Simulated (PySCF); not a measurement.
# CH3F (fluoromethane) at FCI/STO-6G

Aim: the vertical ionisation energy of CH3F (fluoromethane) at FCI/STO-6G, from 2 runs. 

The calculation is run with PySCF 2.14.0.

8 further runs of the same task are left out: 1 that didn't finish, 7 set aside as unsound or not needed.

**Experimental background.**

The species is fluoromethane, a symmetric top of C₃ᵥ symmetry, and most of the values are compiled ones from reference works. The compiled geometry has a C–F bond of 1.383 Å, a C–H bond of 1.100 Å and an H–C–H angle of 110.6° [6]; a rounded C–F length of 139 pm is also tabulated [10]. Hard X-ray diffraction on the fluid near and above its critical point gave a C–F distance of 1.416 ± 0.008 Å, independent of density [9]. This distance, called an equilibrium one in the source, comes from a Debye-equation fit with a separate displacement parameter [9]. It exceeds the compiled 1.383 Å by 0.033 Å, about four times its stated uncertainty, and is unusually long for this molecule, so it is a poor reference for the free-molecule geometry. The rotational constant B, perpendicular to the symmetry axis, is 25536.12 MHz [8]. An older microwave value of 0.851204 cm⁻¹ [7] is about 0.07% lower on conversion; the former is preferred because it matches the well-established ground-state constant.

The C–F stretch ν₃ of the isolated monomer lies at 1048.6 cm⁻¹ in the infrared [13]. An older compiled value puts the CH₃ deformation ν₂ at 1468 cm⁻¹ [14], but this figure is closer to the degenerate deformation ν₅, which lies slightly above ν₂, so the assignment is doubtful. The electric dipole moment is given as 6.19 × 10⁻³⁰ C m [1], 1.85 D [2] and 1.858 D [3], which agree to within 0.01 D. The mean static polarisability, from the dielectric constant, is 3.30 × 10⁻⁴⁰ C² m² J⁻¹ [1].

Photoelectron spectroscopy gives an adiabatic ionisation energy of 12.54 eV and a vertical one of 13.05 eV for the 2e orbital [4]; another compilation has 12.47 eV for the first ionisation energy [5]. The vertical value is the one to set beside a calculation at the fixed geometry of the neutral molecule. Core-level binding energies from X-ray photoelectron spectroscopy are 293.6 ± 0.2 eV for C 1s and 692.4 ± 0.2 eV for F 1s [11]. The proton affinity is 598.9 kJ/mol [12], and the C–F bond strength, for dissociation into CH₃ and F, is 460 kJ/mol [10]. Relative to a static calculation, anharmonicity lowers the C–F stretch by roughly 20–30 cm⁻¹, zero-point energy lowers the bond strength by roughly 25 kJ/mol, and the dielectric polarisability includes a positive vibrational part beyond the electronic one.

The compiled ¹H NMR shifts of the methyl protons are 4.26 ppm [18], 4.3 ppm [17] and 4.5 ppm [16], and the geminal ²J(H–H) coupling is −9.6 Hz [15]; these are suited only to coarse comparison.

Sources

[1] a printed reference work, on molecular polarisabilities and hyperpolarisabilities of small molecules
[2] a printed reference work, on gas-phase electric dipole moments of small molecules
[3] a printed reference work, on permittivity and dipole moments of gases
[4] a printed reference work, on ionization energies of small gas-phase molecules
[5] a printed reference work, on gas-phase proton affinities and ionisation energies
[6] a printed reference work, on calculated and experimental geometries of small molecules
[7] a printed reference work, on microwave rotational spectroscopy of symmetric top molecules
[8] a printed reference work, on rotational energy levels of symmetric rotor molecules
[9] "The structure of fluid trifluoromethane and methylfluoride" (2000, arXiv:cond-mat/0006157)
[10] a printed reference work, on naming, properties and preparation of alkyl halides
[11] a printed reference work, on core-level binding energies of small gas molecules
[12] a printed reference work, on gas-phase proton affinities of small molecules
[13] a printed reference work, on infrared predissociation spectroscopy of size-selected molecular clusters
[14] a printed reference work, on photoelectron spectra of fluoromethanes and halogenated ethane
[15] a printed reference work, on geminal proton coupling constants in NMR spectroscopy
[16] a printed reference work, on proton NMR chemical shifts of organic groups
[17] a printed reference work, on proton NMR shifts, units and azeotrope tables
[18] a printed reference work, on proton NMR chemical shifts and substituent effects

This is context; the session makes no direct comparison.

**1. The system as given**

CH3F: 5 atoms, total charge 0, spin state singlet. SMILES: `CF`. The shape is that of a PBE0-D4/def2-TZVP optimisation.

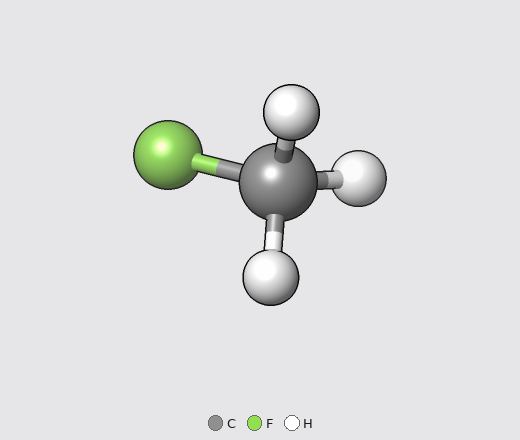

The structure, seen from a chosen angle (carbon grey, fluorine green, hydrogen white).

**2. A single-point energy at FCI/STO-6G**

File calc.py:

```python
# CF
from pyscf import gto, mcscf
from pyscf import fci

mol = gto.M(
    atom='''
C     -0.095809     0.062172     0.014740
F      2.067549    -1.342650    -0.318608
H     -1.736091    -1.184669    -0.109604
H     -0.198043     1.504222    -1.458869
H     -0.037417     0.960926     1.872152
''',
    unit='bohr',
    max_memory=1860,
    verbose=3,
    basis='sto-6g',
)

hf = mol.RHF()
hf.conv_tol = 1e-10
hf.kernel()
if not hf.converged:
    hf = hf.newton().run(hf.mo_coeff, hf.mo_occ)

cas = mcscf.CASCI(hf, hf.mo_coeff.shape[-1] - 2, (mol.nelec[0] - 2, mol.nelec[1] - 2))  # full CI above the frozen core
cas.fcisolver = fci.direct_spin0.FCI(mol)  # even spin states alone
cas.kernel()
print('<S^2> = %.4f' % cas.fcisolver.spin_square(cas.ci, cas.ncas, cas.nelecas)[0])
etot = cas.e_tot
print('E = %.10f Eh' % etot)
```

On the command line:

```console
$ OMP_NUM_THREADS=1 python calc.py
```

The program printed:

```text
converged SCF energy = -138.473140116766
CASCI E = -138.568620243921  E(CI) = -53.7668731504804  S^2 = 0.0000000
<S^2> = 0.0000
E = -138.5686202439 Eh
```

It took 1.7 s on 1 thread of Arm Neoverse V1, shared host; peak memory 0.14 GiB.

**3. The doublet cation**

File geometry.xyz:

```xyz
5
CH3F
C     -0.050700     0.032900     0.007800
F      1.094100    -0.710500    -0.168600
H     -0.918700    -0.626900    -0.058000
H     -0.104800     0.796000    -0.772000
H     -0.019800     0.508500     0.990700
```

File calc.py:

```python
from pyscf import gto, mcscf

system = gto.M(
    atom='geometry.xyz',
    charge=1,
    basis='sto-6g',
    max_memory=1860,
    verbose=4,
    spin=1,
)

mf = system.ROHF()
mf.conv_tol = 1e-10
mf.kernel()
if not mf.converged:
    mf = mf.newton().run(mf.mo_coeff, mf.mo_occ)

cas = mcscf.CASCI(mf, mf.mo_coeff.shape[-1] - 2, (system.nelec[0] - 2, system.nelec[1] - 2))  # full CI above the frozen core
cas.fix_spin_(ss=0.75)
cas.kernel()
etot = cas.e_tot
print('Final energy', etot)
```

On the command line:

```console
$ OMP_NUM_THREADS=1 python calc.py
```

The program printed:

```text
PySCF version 2.14.0

[INPUT] num. atoms = 5
[INPUT] num. electrons = 17
[INPUT] charge = 1
[INPUT] spin (= nelec alpha-beta = 2S) = 1
[INPUT] symmetry False subgroup None
[INPUT] Mole.unit = angstrom
[INPUT] Symbol           X                Y                Z      unit          X                Y                Z       unit  Magmom
[INPUT]  1 C     -0.050700000000   0.032900000000   0.007800000000 AA   -0.095809114515   0.062171989498   0.014739863772 Bohr   0.0
[INPUT]  2 F      1.094100000000  -0.710500000000  -0.168600000000 AA    2.067549352887  -1.342650411503  -0.318607824602 Bohr   0.0
[INPUT]  3 H     -0.918700000000  -0.626900000000  -0.058000000000 AA   -1.736091390638  -1.184669307490  -0.109604115225 Bohr   0.0
[INPUT]  4 H     -0.104800000000   0.796000000000  -0.772000000000 AA   -0.198043297854   1.504221995154  -1.458868568164 Bohr   0.0
[INPUT]  5 H     -0.019800000000   0.508500000000   0.990700000000 AA   -0.037416577266   0.960925734341   1.872151671607 Bohr   0.0

nuclear repulsion = 37.4512500732958
number of shells = 9
number of NR pGTOs = 78
number of NR cGTOs = 13
basis = sto-6g
ecp = {}

******** <class 'pyscf.scf.rohf.ROHF'> ********
method = ROHF
initial guess = minao
damping factor = 0
level_shift factor = 0
DIIS = <class 'pyscf.scf.diis.CDIIS'>
diis_start_cycle = 1
diis_space = 8
diis_damp = 0
SCF conv_tol = 1e-10
SCF conv_tol_grad = None
SCF max_cycles = 50
direct_scf = True
direct_scf_tol = 1e-13
num. doubly occ = 8  num. singly occ = 1
Set gradient conv threshold to 1e-05
init E= -138.429333444434
  HOMO = -0.379172252846004  LUMO = 0.365696681012904  gap/eV = 20.26892
cycle= 1 E= -137.93918870841  delta_E= 0.49  |g|= 0.485  |ddm|= 1.67
  HOMO = -0.616371306293043  LUMO = 0.104897543049145  gap/eV = 19.62673
cycle= 2 E= -138.051606405507  delta_E= -0.112  |g|= 0.407  |ddm|= 0.832
  HOMO = -0.69025613941434  LUMO = 0.108525593040086  gap/eV = 21.73596
cycle= 3 E= -138.098544107145  delta_E= -0.0469  |g|= 0.138  |ddm|= 0.257
  HOMO = -0.650666827783604  LUMO = 0.112299311016461  gap/eV = 20.76137
cycle= 4 E= -138.12127116186  delta_E= -0.0227  |g|= 0.0966  |ddm|= 0.272
  HOMO = -0.731664976461091  LUMO = 0.0924436603503707  gap/eV = 22.42514
cycle= 5 E= -138.125366217152  delta_E= -0.0041  |g|= 0.0318  |ddm|= 0.255
  HOMO = -0.700751213840376  LUMO = 0.0997066664865077  gap/eV = 21.78157
cycle= 6 E= -138.124765821716  delta_E= 0.0006  |g|= 0.031  |ddm|= 0.215
  HOMO = -0.705475949686172  LUMO = 0.0994415839439889  gap/eV = 21.90292
cycle= 7 E= -138.127643734678  delta_E= -0.00288  |g|= 0.00443  |ddm|= 0.102
  HOMO = -0.70803553357315  LUMO = 0.0990428505858131  gap/eV = 21.96172
cycle= 8 E= -138.127704282887  delta_E= -6.05e-05  |g|= 0.000539  |ddm|= 0.0193
  HOMO = -0.707557204490017  LUMO = 0.099064794691946  gap/eV = 21.94930
cycle= 9 E= -138.127705042427  delta_E= -7.6e-07  |g|= 0.000194  |ddm|= 0.00262
  HOMO = -0.707787811511727  LUMO = 0.0990466587107359  gap/eV = 21.95508
cycle= 10 E= -138.127705080445  delta_E= -3.8e-08  |g|= 0.000167  |ddm|= 0.00133
  HOMO = -0.70770173852974  LUMO = 0.0990583827724423  gap/eV = 21.95306
cycle= 11 E= -138.127705163264  delta_E= -8.28e-08  |g|= 2.7e-05  |ddm|= 0.000554
  HOMO = -0.707683748616975  LUMO = 0.0990577835577514  gap/eV = 21.95256
cycle= 12 E= -138.127705165312  delta_E= -2.05e-09  |g|= 9.44e-06  |ddm|= 0.00014
  HOMO = -0.707688092869438  LUMO = 0.0990570523975047  gap/eV = 21.95265
cycle= 13 E= -138.127705165572  delta_E= -2.6e-10  |g|= 1e-06  |ddm|= 3.65e-05
  HOMO = -0.707688377035662  LUMO = 0.0990569637281148  gap/eV = 21.95266
cycle= 14 E= -138.127705165571  delta_E= 9.38e-13  |g|= 1.24e-06  |ddm|= 5.65e-06
  HOMO = -0.707688590401157  LUMO = 0.0990568905806375  gap/eV = 21.95266
Extra cycle  E= -138.127705165574  delta_E= -3.13e-12  |g|= 1.62e-06  |ddm|= 6.12e-06
converged SCF energy = -138.127705165574

******** <class 'pyscf.mcscf.casci.CASCI'> ********
CAS (7e+6e, 11o), ncore = 2, nvir = 0
natorb = False
canonicalization = True
sorting_mo_energy = False
******** <class 'pyscf.fci.addons.SpinPenaltyFCISolver'> ********
max. cycles = 200
conv_tol = 1e-08
davidson only = True
linear dependence = 1e-12
level shift = 0.001
max iter space = 12
nroots = 1
pspace_size = 400
spin = None
Density matrix diagonal elements [1.99642567 1.98378821 1.99684002 1.96799001 1.9465989  1.97670242
 1.03187557 0.03642128 0.02191701 0.02300217 0.01843875]
CASCI converged
CASCI E = -138.217588943418  E(CI) = -53.4149737664948  S^2 = 0.7500000
Final energy -138.21758894341843
```

Run time: 3 s. Hardware: 1 thread of Arm Neoverse V1, shared host; peak memory 0.15 GiB.

**4. What came out**

At FCI/STO-6G, 2 core orbitals frozen:

```
                                                   quantity          value
                                 singlet CH3F: total energy  -138.56862 Eh
         singlet CH3F: dipole moment (Hartree–Fock density)         1.23 D
          singlet CH3F: HOMO energy (Hartree–Fock orbitals)      -11.52 eV
          singlet CH3F: LUMO energy (Hartree–Fock orbitals)       15.89 eV
        singlet CH3F: HOMO–LUMO gap (Hartree–Fock orbitals)       27.41 eV
  singlet CH3F: correlation energy (2 core orbitals frozen)      -95.5 mEh
                               doublet cation: total energy  -138.21759 Eh
doublet cation: correlation energy (2 core orbitals frozen)      -89.9 mEh
         vertical ionisation energy (to the doublet cation)       9.552 eV
```

What this shows: Removing an electron at fixed nuclei costs 9.55 eV (922 kJ/mol). In a minimal basis such a difference can be off by several eV, whatever the method. Mulliken charges (doublet cation) of the mean-field density run from -0.05 on C1 to +0.39 on F2.
